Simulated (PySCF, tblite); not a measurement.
# ClF: changes of charge, part 1 of 2

Wanted: changes of charge for ClF (`FCl`).

Programs: tblite 0.8.0 and PySCF 2.14.0, with routines of our own; each step states its level. All values are computed. Atoms count from 0.

**The experiment to reproduce.**

These values for the free ClF molecule come from reference works and suit a general check of a calculation better than a fine test.

The equilibrium Cl–F distance is given as $1.63$ Å [4], and a second compilation has $1.6281$ Å [5]. The two agree on rounding, and the equilibrium distance can be set directly beside a computed energy minimum.

For the bond dissociation energy, the compiled values are $61.0$ kcal/mol at 298 K [1], $60.5$ kcal/mol [2] and $60.3$ kcal/mol [3], a span of $0.7$ kcal/mol. A static bond energy computed without spin-orbit coupling lies above the 0 K dissociation energy by roughly 2 kcal/mol, about half of it zero-point energy and half the spin-orbit lowering of the free atoms, while the 298 K enthalpy is itself roughly 1 kcal/mol above the 0 K value.

The formation enthalpies agree less well. At 298 K one compilation gives $-13.5$ kcal/mol [10] and another $-50.3$ kJ/mol [11], or about $-12$ kcal/mol; an old value for 0 K is $-12.12 \pm 0.6$ kcal/mol [9]. The quantity hardly changes between these temperatures, so all three can be compared. Taken with the well-known enthalpies of the free atoms, the 298 K bond energy implies about $-13$ kcal/mol, which favours the more negative figure; the other two are doubtful.

The dipole moment is $0.88$ D [4] or $0.89$ D [6], which tests the magnitude of a computed dipole to about a hundredth of a debye.

The quadrupole coupling constant $eqQ$ of $^{35}$Cl is $-146.0$ MHz [8], and the same magnitude appears unsigned in another compilation [7]. A computed field gradient at chlorine must first be converted with a nuclear quadrupole moment, whose adopted value affects the comparison.

Sources

[1] a printed reference work, on bond dissociation energies of gaseous molecules
[2] a printed reference work, on bond properties of heteronuclear diatomic molecules
[3] a printed reference work, on bond lengths and energies of heteronuclear diatomics
[4] a printed reference work, on bond lengths and dipole moments of small molecules
[5] a printed reference work, on bond force constants and lengths of diatomic molecules
[6] a printed reference work, on preparation and properties of halogen fluorides
[7] a printed reference work, on nuclear quadrupole coupling in diatomic halides
[8] a printed reference work, on nuclear quadrupole coupling constants in molecules
[9] a printed reference work, on enthalpies of formation of small gas molecules
[10] a printed reference work, on thermodynamic properties of gaseous interhalogen compounds
[11] a printed reference work, on standard thermodynamic properties of inorganic substances

The values used for the comparison:

NIST CCCBDB values in ase.data.cccbdb_ip reports, for the gas of ClF: ionisation energy 12.77 eV (vertical); ionisation energy 12.66 eV (adiabatic).

The results are compared with them further down.

### 1 The starting structure

2 atoms, charge 0, multiplicity 1; geometry from: start built from the parent or by distance geometry.

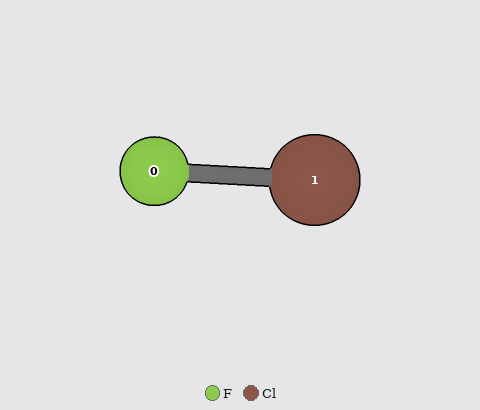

The starting geometry (fluorine green, chlorine brown).

### 2 Geometry optimisation with GFN2-xTB

What the job is given:

```
{"job": {"kind": "relax", "xc": "GFN2-xTB", "basis": "xTB"}, "charge": 0, "multiplicity": 1}
F      0.864300    -0.006100    -0.005300
Cl    -0.858800     0.008700    -0.023000
```

Run with:

```bash
$ OMP_NUM_THREADS=1 python redox_run.py task.json out
```

One launch serves the whole session: the jobs run in the order shown.

What it wrote:

```text
step      E/eV     max force
  0    -250.83600    0.760
  1    -250.84846    0.381
  2    -250.85226    0.038
  3    -250.85229    0.002
```

The steps of the relaxation:

| step | energy from step 0 (eV) | largest force (eV/Å) |
| --- | --- | --- |
| 0 | 0.0000 | 0.7601 |
| 1 | -0.0125 | 0.3810 |
| 2 | -0.0163 | 0.0380 |
| 3 | -0.0163 | 0.0020 |

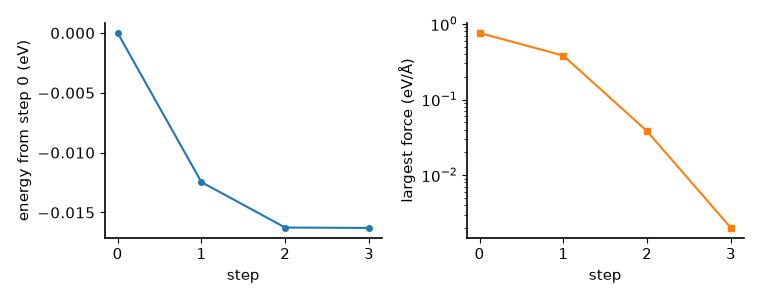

Energy and force, step by step.

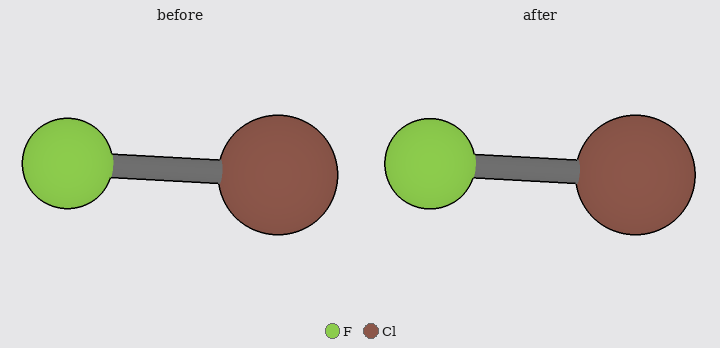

The geometry before (left) and after (right).

The bond:

| bond | before (Å) | after (Å) | change (Å) |
| --- | --- | --- | --- |
| F0–Cl1 | 1.723 | 1.682 | -0.042 |

The end geometry stands in the next job.

### 3 Vibrational analysis with GFN2-xTB

What the job is given:

```
{"job": {"kind": "ir", "xc": "GFN2-xTB", "basis": "xTB"}, "charge": 0, "multiplicity": 1}
F      0.843533    -0.005940    -0.005495
Cl    -0.838019     0.008476    -0.022802
```

What it wrote:

```text
mode    cm-1     km/mol
  1     664.5     74.80
ZPE 3.975  H(298)-E 12.987  G(298)-E -52.237 kJ/mol  S 218.76 J/(mol K)
```

Which atoms move in the most intense modes:

| cm⁻¹ | km/mol | atoms |
| --- | --- | --- |
| 664 | 74.8 | F0 65 %, Cl1 35 % |

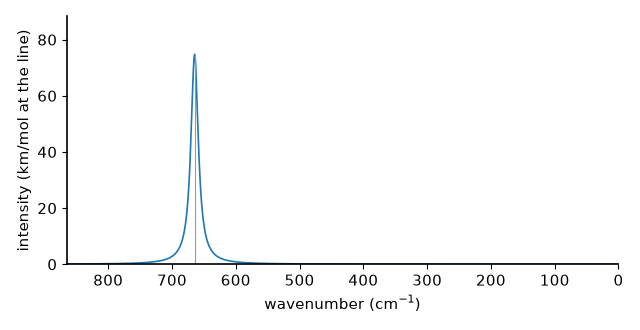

The infrared spectrum from these modes, unscaled. Lines are broadened to a width of 14 cm⁻¹ (Lorentzian).

### 4 Optimising the geometry at PBE0-D3(BJ)/def2-SVP

What the job is given:

```
{"job": {"xc": "PBE0", "basis": "def2-SVP", "d3": "d3bj", "grid": 1, "kind": "geom"}, "charge": 0, "multiplicity": 1}
F      0.843533    -0.005940    -0.005495
Cl    -0.838019     0.008476    -0.022802
```

What it wrote:

```text
step   0  E = -559.47578930  max force = 0.019510
step   1  E = -559.47644251  max force = 0.003513
step   2  E = -559.47646086  max force = 0.000708
step   3  E = -559.47646177  max force = 0.000059
optimisation converged
```

Run time: 2.4 s. Hardware: 1 thread of Arm Neoverse N1, shared host.

The steps of the relaxation:

| step | energy from step 0 (eV) | largest force component (eV/Å) |
| --- | --- | --- |
| 0 | 0.0000 | 1.0032 |
| 1 | -0.0178 | 0.1806 |
| 2 | -0.0183 | 0.0364 |
| 3 | -0.0183 | 0.0030 |

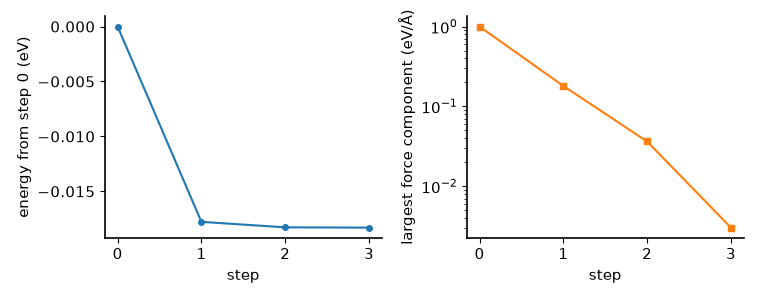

Energy and force, step by step.

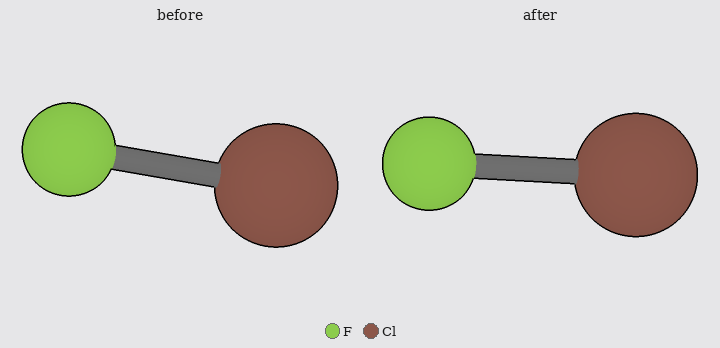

Before and after, at one scale.

The bond:

| bond | before (Å) | after (Å) | change (Å) |
| --- | --- | --- | --- |
| F0–Cl1 | 1.682 | 1.644 | -0.038 |

The final coordinates are the input of the step that follows.

| at the end point | value |
| --- | --- |
| point group (found at 0.08 Å tolerance) | Cinfv |
| rotational constants (GHz, main isotopes) | 15.197, 15.197 |
| dipole moment (D) | 1.15 |

### 5 Harmonic vibrations (ClF): PBE0-D3(BJ)/def2-SVP

What the job is given:

```
{"job": {"xc": "PBE0", "basis": "def2-SVP", "d3": "d3bj", "grid": 2, "kind": "hessian"}, "charge": 0, "multiplicity": 1}
F      0.819918     0.057142    -0.081105
Cl    -0.814408    -0.054607     0.052807
```

What it wrote:

```text
coarse grid: 2712 points
cycle   1  E = -559.3971978693  dE =  1.076e-01  |g| = 3.599e-01  |ddm| = 1.555e+00
cycle   2  E = -559.3631748609  dE =  3.402e-02  |g| = 5.630e-01  |ddm| = 5.652e-01
cycle   3  E = -559.4193419573  dE = -5.617e-02  |g| = 5.724e-02  |ddm| = 3.817e-01
cycle   4  E = -559.4199668664  dE = -6.249e-04  |g| = 9.205e-03  |ddm| = 4.338e-02
cycle   5  E = -559.4199861591  dE = -1.929e-05  |g| = 1.278e-03  |ddm| = 8.028e-03
cycle   6  E = -559.4199865616  dE = -4.025e-07  |g| = 9.611e-05  |ddm| = 1.423e-03
final grid: 23352 points
cycle   7  E = -559.4764733417  dE = -2.841e-06  |g| = 2.251e-03  |ddm| = 5.313e-03
cycle   8  E = -559.4764716100  dE =  1.732e-06  |g| = 3.854e-03  |ddm| = 4.536e-03
cycle   9  E = -559.4764744130  dE = -2.803e-06  |g| = 2.288e-04  |ddm| = 2.551e-03
cycle  10  E = -559.4764744229  dE = -9.933e-09  |g| = 1.762e-05  |ddm| = 2.720e-04
cycle  11  E = -559.4764744230  dE = -4.923e-11  |g| = 3.940e-06  |ddm| = 1.646e-05
converged SCF energy = -559.4764744230

mode    cm-1
  1     802.1
ZPE 4.798  H(298)-E 13.678  G(298)-E -51.249 kJ/mol  S 217.77 J/(mol K)
```

It took 3.8 s on 1 thread of Arm Neoverse N1, shared host.

Zero-point energy 4.80 kJ/mol (xTB gave 3.98).

### 6 Single point (ClF): wB97X-D3(BJ)/ma-def2-TZVP

Geometry: PBE0-D3(BJ)/def2-SVP.

What the job is given:

```
{"job": {"kind": "sp", "xc": "wB97X", "basis": "ma-def2-TZVP", "d3": "d3bj", "grid": 2}, "charge": 0, "multiplicity": 1}
F      0.819918     0.057142    -0.081105
Cl    -0.814408    -0.054607     0.052807
```

What it wrote:

```text
coarse grid: 2712 points
cycle   1  E = -560.0019222023  dE =  6.091e-02  |g| = 3.575e-01  |ddm| = 1.124e+00
cycle   2  E = -560.0119792943  dE = -1.006e-02  |g| = 2.968e-01  |ddm| = 2.961e-01
cycle   3  E = -560.0234359093  dE = -1.146e-02  |g| = 7.990e-02  |ddm| = 1.477e-01
cycle   4  E = -560.0243457606  dE = -9.099e-04  |g| = 1.022e-02  |ddm| = 3.304e-02
cycle   5  E = -560.0243817845  dE = -3.602e-05  |g| = 2.843e-03  |ddm| = 9.659e-03
cycle   6  E = -560.0243844521  dE = -2.668e-06  |g| = 5.845e-04  |ddm| = 2.598e-03
final grid: 23352 points
cycle   7  E = -560.0245682191  dE = -1.789e-05  |g| = 5.966e-03  |ddm| = 9.463e-03
cycle   8  E = -560.0245680117  dE =  2.074e-07  |g| = 5.210e-03  |ddm| = 3.867e-03
cycle   9  E = -560.0245712708  dE = -3.259e-06  |g| = 1.231e-03  |ddm| = 2.158e-03
cycle  10  E = -560.0245714796  dE = -2.088e-07  |g| = 4.571e-05  |ddm| = 5.676e-04
cycle  11  E = -560.0245714806  dE = -1.008e-09  |g| = 1.546e-05  |ddm| = 5.221e-05
converged SCF energy = -560.0245714806
```

It took 1.1 s on 1 thread of Arm Neoverse N1, shared host.

### 7 Single point (ClF+ (doublet)): wB97X-D3(BJ)/ma-def2-TZVP

Geometry: PBE0-D3(BJ)/def2-SVP, that of another charge or spin state.

What the job is given:

```
{"job": {"kind": "sp", "xc": "wB97X", "basis": "ma-def2-TZVP", "d3": "d3bj", "grid": 2}, "charge": 1, "multiplicity": 2}
F      0.819918     0.057142    -0.081105
Cl    -0.814408    -0.054607     0.052807
```

What it wrote:

```text
final grid: 23352 points
cycle   1  E = -559.5463115065  dE = -3.745e-02  |g| = 1.368e-01  |ddm| = 3.836e-01
cycle   2  E = -559.5500113438  dE = -3.700e-03  |g| = 5.933e-02  |ddm| = 1.415e-01
cycle   3  E = -559.5506590686  dE = -6.477e-04  |g| = 6.926e-03  |ddm| = 3.280e-02
cycle   4  E = -559.5506747709  dE = -1.570e-05  |g| = 7.035e-03  |ddm| = 6.278e-03
cycle   5  E = -559.5506941729  dE = -1.940e-05  |g| = 1.478e-03  |ddm| = 3.767e-03
cycle   6  E = -559.5506998914  dE = -5.718e-06  |g| = 1.048e-03  |ddm| = 2.782e-03
cycle   7  E = -559.5507025326  dE = -2.641e-06  |g| = 5.305e-04  |ddm| = 2.090e-03
cycle   8  E = -559.5507034449  dE = -9.124e-07  |g| = 8.619e-05  |ddm| = 1.894e-03
cycle   9  E = -559.5507034682  dE = -2.322e-08  |g| = 3.824e-05  |ddm| = 2.484e-04
cycle  10  E = -559.5507034723  dE = -4.173e-09  |g| = 1.840e-05  |ddm| = 8.852e-05
converged SCF energy = -559.5507034723
```

It took 2.2 s on 1 thread of Arm Neoverse N1, shared host.

### 8 Optimising the geometry with GFN2-xTB

This step treats ClF+ (doublet), labelled `F[Cl+]` (the label fixes atoms and charge, not where charge and spin sit).

What the job is given:

```
{"job": {"kind": "relax", "xc": "GFN2-xTB", "basis": "xTB"}, "charge": 1, "multiplicity": 2}
F      0.836200     0.051000    -0.086400
Cl    -0.825100    -0.046000     0.029800
```

What it wrote:

```text
step      E/eV     max force
  0    -233.08187    1.294
  1    -233.11804    0.642
  2    -233.12796    0.116
  3    -233.12826    0.008
```

Along the way:

| step | energy from step 0 (eV) | largest force (eV/Å) |
| --- | --- | --- |
| 0 | 0.0000 | 1.2943 |
| 1 | -0.0362 | 0.6417 |
| 2 | -0.0461 | 0.1165 |
| 3 | -0.0464 | 0.0081 |

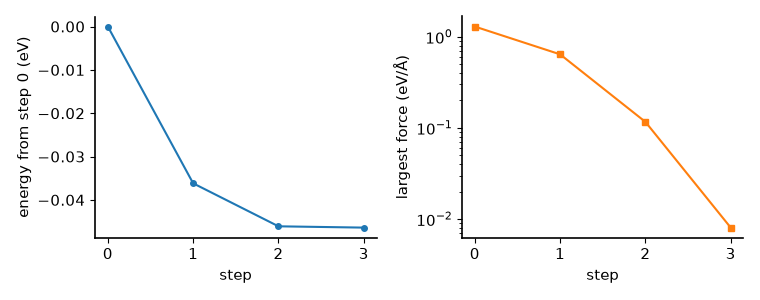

Energy and largest force along the relaxation.

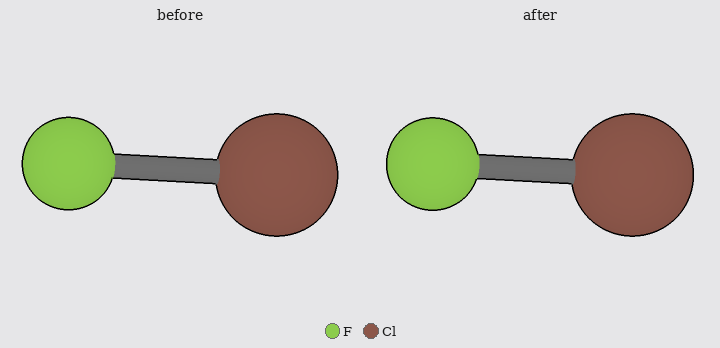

Before and after, at one scale.

The bond:

| bond | before (Å) | after (Å) | change (Å) |
| --- | --- | --- | --- |
| F0–Cl1 | 1.668 | 1.600 | -0.068 |

The final coordinates are the input of the step that follows.

(Continued in part 2 of 2.)
